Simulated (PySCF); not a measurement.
# PBE/STO-3G run of SiH4 (SMILES [H][Si]([H])([H])[H])

What is the energy change on altering one bond length of SiH4 at PBE/STO-3G? Input form: a Python script.

Program for the calculation: PySCF 2.14.0.

13 further runs of the same task are left out: 1 that didn't finish, 12 set aside as unsound or not needed.

**Experimental background.**

All values here are for the gas-phase molecule and come from reference works, so they suit general comparison rather than fine tests. The Si–H bond length is given as 1.480 ± 0.005 Å [3], with 1.479 Å [1] and 1.481 Å [2] beside it.

The vibrational fundamentals include the symmetric stretch ν₁ (a₁) at 2187.0 cm⁻¹, the antisymmetric stretch ν₃ (t₂) at 2190.6 cm⁻¹ and the bend ν₄ (t₂) at 914.2 cm⁻¹ [7]. Anharmonicity puts the observed stretches roughly 80 cm⁻¹ below harmonic frequencies, far more than the gap between the two.

The standard enthalpy of formation of the gas is 34.3 kJ/mol [4]; another compilation gives 8.2 kcal/mol at 298.15 K [6], which is the same value within rounding. Relative to a static reaction energy from solid silicon and H₂, zero-point motion raises the enthalpy by about 20 kJ/mol, and thermal terms at room temperature lower it by about 10 kJ/mol.

The first ionisation energy is 11.00 ± 0.02 eV [10]. This corresponds to the adiabatic threshold; vertical ionisation lies more than 1 eV higher, because the cation distorts strongly from the tetrahedral shape.

For the Si 2p core level, Rydberg series limits in soft X-ray absorption lie at 107.2 eV (2p₃/₂) and 107.8 eV (2p₁/₂) [9]. The difference of 0.6 eV is the spin-orbit splitting. Photoelectron spectroscopy gives a Si 2p binding energy of 107.1 eV [12], slightly below both limits.

Gas-kinetic measurements give Arrhenius activation energies for hydrogen abstraction. For attack by CF₃ they are 4.9 kcal/mol with SiH₄ and 6.0 kcal/mol with SiD₄; for CH₃ they are 6.9 and 8.2 kcal/mol [8]. Deuteration thus raises the activation energy by 1.1 and 1.3 kcal/mol, in the direction expected from the lower zero-point energy of the Si–D bond. These are fitted rate parameters, not classical barrier heights.

The remaining values are less secure. The bend ν₂ (e) is listed at 974.6 cm⁻¹ [7], a little above the usual value of about 970 cm⁻¹. Stretching frequencies of 2180 cm⁻¹ (symmetric) and 2183 cm⁻¹ (antisymmetric) [1] are old and several cm⁻¹ too low. A formation enthalpy of 30.54 kJ/mol [5] is likewise an older figure, below the now usual 34 kJ/mol. The average dipole polarizability of 5.44 × 10⁻²⁴ cm³ [11] is unusually high, the usual value being about 4.8 × 10⁻²⁴ cm³.

Sources

[1] a printed reference work, on XH stretching frequencies of simple hydrides
[2] a printed reference work, on equilibrium geometries of small hydride molecules
[3] a printed reference work, on bond lengths and angles of inorganic molecules
[4] a printed reference work, on standard thermodynamic data of inorganic substances
[5] a printed reference work, on standard thermochemical data of inorganic and organic substances
[6] a printed reference work, on standard thermochemical properties of inorganic compounds
[7] a printed reference work, on vibrational frequencies of small polyatomic molecules
[8] a printed reference work, on gas-phase hydrogen abstraction by radicals from silanes
[9] a printed reference work, on synchrotron absorption and photoionization spectroscopy of molecules
[10] a printed reference work, on ionisation energies of gas-phase atoms and small molecules
[11] a printed reference work, on average electric dipole polarizabilities of molecules
[12] a printed reference work, on core-level binding energies from photoelectron spectroscopy

This is context; the session makes no direct comparison.

**1. The structure to begin with**

SiH4: 5 atoms, total charge 0, spin state singlet. SMILES: `[H][Si]([H])([H])[H]`. The shape is that of a GFN2-xTB optimisation.

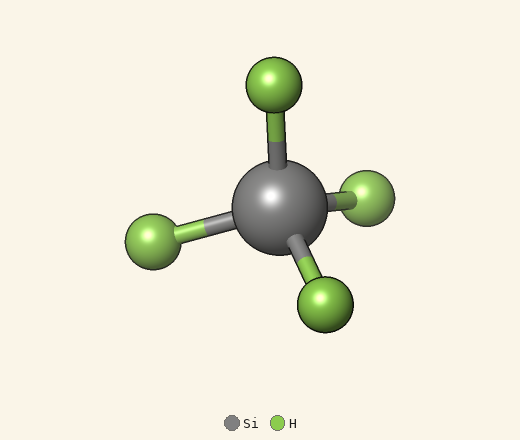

The structure, seen from a chosen angle (silicon grey, hydrogen green).

**2. The energy at PBE/STO-3G**

run.py reads:

```python
from pyscf import gto, dft

mol = gto.M(
    atom='''
Si   0.000060  -0.000040   0.000090
H    0.011300  -0.019430   1.460880
H    1.373450   0.011260  -0.497760
H   -0.696580   1.196700  -0.465720
H   -0.688230  -1.188490  -0.497490
''',
    max_memory=1860,
    verbose=3,
    spin=0,
    basis='sto-3g',
)

mf = dft.RKS(mol)
mf.xc = 'pbe'
mf.grids.level = 5
mf.conv_tol = 1e-10
mf.kernel()
if not mf.converged:
    mf = mf.newton().run(mf.mo_coeff, mf.mo_occ)

e_final = mf.e_tot
print('E(%s) = %.9f' % ('PBE', e_final))
```

Command:

```bash
$ OMP_NUM_THREADS=1 python run.py
```

The program printed:

```text
converged SCF energy = -288.342262899319
E(PBE) = -288.342262899
```

Run time: 1.5 s. Hardware: 1 thread of Arm Neoverse V1, shared host; peak memory 0.17 GiB.

**3. The distorted shape at the same level**

geometry.xyz reads:

```xyz
5

Si    -1.098660    -0.009080     0.398373
H     -1.087420    -0.028470     1.859163
H      1.373450     0.011260    -0.497760
H     -1.795300     1.187660    -0.067437
H     -1.786950    -1.197530    -0.099207
```

run.py reads:

```python
from pyscf import gto, dft

mol = gto.M(
    atom='geometry.xyz',
    charge=0,
    basis='sto-3g',
    verbose=4,
    max_memory=1860,
    spin=0,
)

calc0 = dft.RKS(mol)
calc0.xc = 'pbe'
calc0.conv_tol = 1e-10
calc0.grids.level = 5
calc0.kernel()
if not calc0.converged:
    calc0 = calc0.newton().run(calc0.mo_coeff, calc0.mo_occ)

e_final = calc0.e_tot
print('E = %.10f Eh' % e_final)
```

Command:

```bash
$ OMP_NUM_THREADS=1 python run.py
```

The program printed:

```text
PySCF version 2.14.0

[INPUT] num. atoms = 5
[INPUT] num. electrons = 18
[INPUT] charge = 0
[INPUT] spin (= nelec alpha-beta = 2S) = 0
[INPUT] symmetry False subgroup None
[INPUT] Mole.unit = angstrom
[INPUT] Symbol           X                Y                Z      unit          X                Y                Z       unit  Magmom
[INPUT]  1 Si    -1.098660000000  -0.009080000000   0.398373000000 AA   -2.076166504015  -0.017158713211   0.752815865421 Bohr   0.0
[INPUT]  2 H     -1.087420000000  -0.028470000000   1.859163000000 AA   -2.054925982375  -0.053800502766   3.513308890925 Bohr   0.0
[INPUT]  3 H      1.373450000000   0.011260000000  -0.497760000000 AA    2.595444345784   0.021278316163  -0.940630075764 Bohr   0.0
[INPUT]  4 H     -1.795300000000   1.187660000000  -0.067437000000 AA   -3.392625311432   2.244352129101  -0.127437460662 Bohr   0.0
[INPUT]  5 H     -1.786950000000  -1.197530000000  -0.099207000000 AA   -3.376846098292  -2.263003725950  -0.187474059640 Bohr   0.0

nuclear repulsion = 19.1623150634611
number of shells = 9
number of NR pGTOs = 39
number of NR cGTOs = 13
basis = sto-3g
ecp = {}

******** <class 'pyscf.dft.rks.RKS'> ********
method = RKS
initial guess = minao
damping factor = 0
level_shift factor = 0
DIIS = <class 'pyscf.scf.diis.CDIIS'>
diis_start_cycle = 1
diis_space = 8
diis_damp = 0
SCF conv_tol = 1e-10
SCF conv_tol_grad = None
SCF max_cycles = 50
direct_scf = True
direct_scf_tol = 1e-13
XC library pyscf.dft.libxc version 7.0.0
    S. Lehtola, C. Steigemann, M. J.T. Oliveira, and M. A.L. Marques.,  SoftwareX 7, 1–5 (2018)
XC functionals = pbe
    J. P. Perdew, K. Burke, and M. Ernzerhof.,  Phys. Rev. Lett. 77, 3865 (1996)
    J. P. Perdew, K. Burke, and M. Ernzerhof.,  Phys. Rev. Lett. 78, 1396 (1997)
    J. P. Perdew, K. Burke, and M. Ernzerhof.,  Phys. Rev. Lett. 77, 3865 (1996)
    J. P. Perdew, K. Burke, and M. Ernzerhof.,  Phys. Rev. Lett. 78, 1396 (1997)
radial grids:
    Treutler-Ahlrichs [JCP 102, 346 (1995); DOI:10.1063/1.469408] (M4) radial grids

becke partition: Becke, JCP 88, 2547 (1988); DOI:10.1063/1.454033
pruning grids: <function nwchem_prune>
grids dens level: 5
symmetrized grids: False
atomic radii adjust function: <function treutler_atomic_radii_adjust>
small_rho_cutoff = 0
Set gradient conv threshold to 1e-05
Initial guess from minao.
tot grids = 137712
init E= -287.785611481871
  HOMO = -0.195130649975345  LUMO = -0.0718787664517311  gap/eV = 3.35385
cycle= 1 E= -288.121268448732  delta_E= -0.336  |g|= 0.276  |ddm|= 2.16
  HOMO = -0.152257934769055  LUMO = 0.0750872596771504  gap/eV = 6.18638
cycle= 2 E= -287.788929084143  delta_E= 0.332  |g|= 0.489  |ddm|= 2.25
  HOMO = -0.132770857522991  LUMO = 0.00284348329928447  gap/eV = 3.69025
cycle= 3 E= -288.09154817721  delta_E= -0.303  |g|= 0.305  |ddm|= 2.39
  HOMO = -0.13850933314945  LUMO = 0.00180013182075511  gap/eV = 3.81802
cycle= 4 E= -288.07665414704  delta_E= 0.0149  |g|= 0.323  |ddm|= 0.0839
  HOMO = -0.162637675093646  LUMO = -0.00475062110561159  gap/eV = 4.29633
cycle= 5 E= -288.028027934407  delta_E= 0.0486  |g|= 0.36  |ddm|= 0.243
  HOMO = -0.13682258388311  LUMO = -0.00977758357241065  gap/eV = 3.45707
cycle= 6 E= -288.117172881978  delta_E= -0.0891  |g|= 0.254  |ddm|= 0.468
  HOMO = -0.14765735140372  LUMO = -0.0132549594873106  gap/eV = 3.65728
cycle= 7 E= -288.089240093575  delta_E= 0.0279  |g|= 0.302  |ddm|= 0.166
  HOMO = -0.141645952141867  LUMO = -0.0140284444395309  gap/eV = 3.47265
cycle= 8 E= -288.112614190662  delta_E= -0.0234  |g|= 0.262  |ddm|= 0.137
  HOMO = -0.137665454630633  LUMO = -0.0134555649063016  gap/eV = 3.37992
cycle= 9 E= -288.12576109018  delta_E= -0.0131  |g|= 0.233  |ddm|= 0.0875
  HOMO = -0.126590159053989  LUMO = -0.0120746644272817  gap/eV = 3.11613
cycle= 10 E= -288.162497274441  delta_E= -0.0367  |g|= 0.0795  |ddm|= 0.379
  HOMO = -0.120773845508281  LUMO = -0.00877520602444126  gap/eV = 3.04764
cycle= 11 E= -288.164017250019  delta_E= -0.00152  |g|= 0.0643  |ddm|= 0.311
  HOMO = -0.123271846953584  LUMO = -0.0106473792226595  gap/eV = 3.06467
cycle= 12 E= -288.166678874918  delta_E= -0.00266  |g|= 0.0023  |ddm|= 0.143
  HOMO = -0.123222878885822  LUMO = -0.0106255978057517  gap/eV = 3.06393
cycle= 13 E= -288.166682019293  delta_E= -3.14e-06  |g|= 0.000622  |ddm|= 0.00358
  HOMO = -0.123198010495473  LUMO = -0.0106105034722139  gap/eV = 3.06366
cycle= 14 E= -288.166682269524  delta_E= -2.5e-07  |g|= 4.61e-06  |ddm|= 0.00135
  HOMO = -0.123198294650055  LUMO = -0.0106107200513476  gap/eV = 3.06366
cycle= 15 E= -288.166682269538  delta_E= -1.4e-11  |g|= 1.26e-07  |ddm|= 1.02e-05
  HOMO = -0.123198266998008  LUMO = -0.0106107042597887  gap/eV = 3.06366
Extra cycle  E= -288.166682269538  delta_E= 1.14e-13  |g|= 6.67e-07  |ddm|= 1.68e-06
converged SCF energy = -288.166682269538
E = -288.1666822695 Eh
```

It took 2.5 s on 1 thread of Arm Neoverse V1, shared host; peak memory 0.17 GiB.

**4. Outcome**

Level: PBE/STO-3G.

| quantity | value |
| --- | --- |
| first shape: total energy | -288.34226 Eh |
| first shape: dipole moment | 0.00 D |
| first shape: HOMO energy | -6.79 eV |
| first shape: LUMO energy | 7.82 eV |
| first shape: HOMO–LUMO gap | 14.60 eV |
| distorted shape: total energy | -288.16668 Eh |
| distorted shape: dipole moment | 0.91 D |
| distorted shape: HOMO energy | -3.35 eV |
| distorted shape: LUMO energy | -0.29 eV |
| distorted shape: HOMO–LUMO gap | 3.06 eV |
| energy change with the Si1–H3 bond stretched from 1.461 to 2.630 Å | 4.778 eV |

**Reading.** One bond (distorted shape) is far stretched, which a spin-restricted single reference describes badly; a broken-symmetry solution may lie lower. With the Si1–H3 bond stretched from 1.461 to 2.630 Å the energy rises by 4.78 eV (461 kJ/mol). The first shape isn't relaxed at this level, so the change isn't measured from a minimum. A restricted reference can't describe the breaking bond well at this length. The minimal basis adds a large error of its own. Mulliken charges (first shape) run from -0.11 on H3 to +0.44 on Si1. Mulliken charges (distorted shape) run from -0.12 on H3 to +0.42 on Si1.
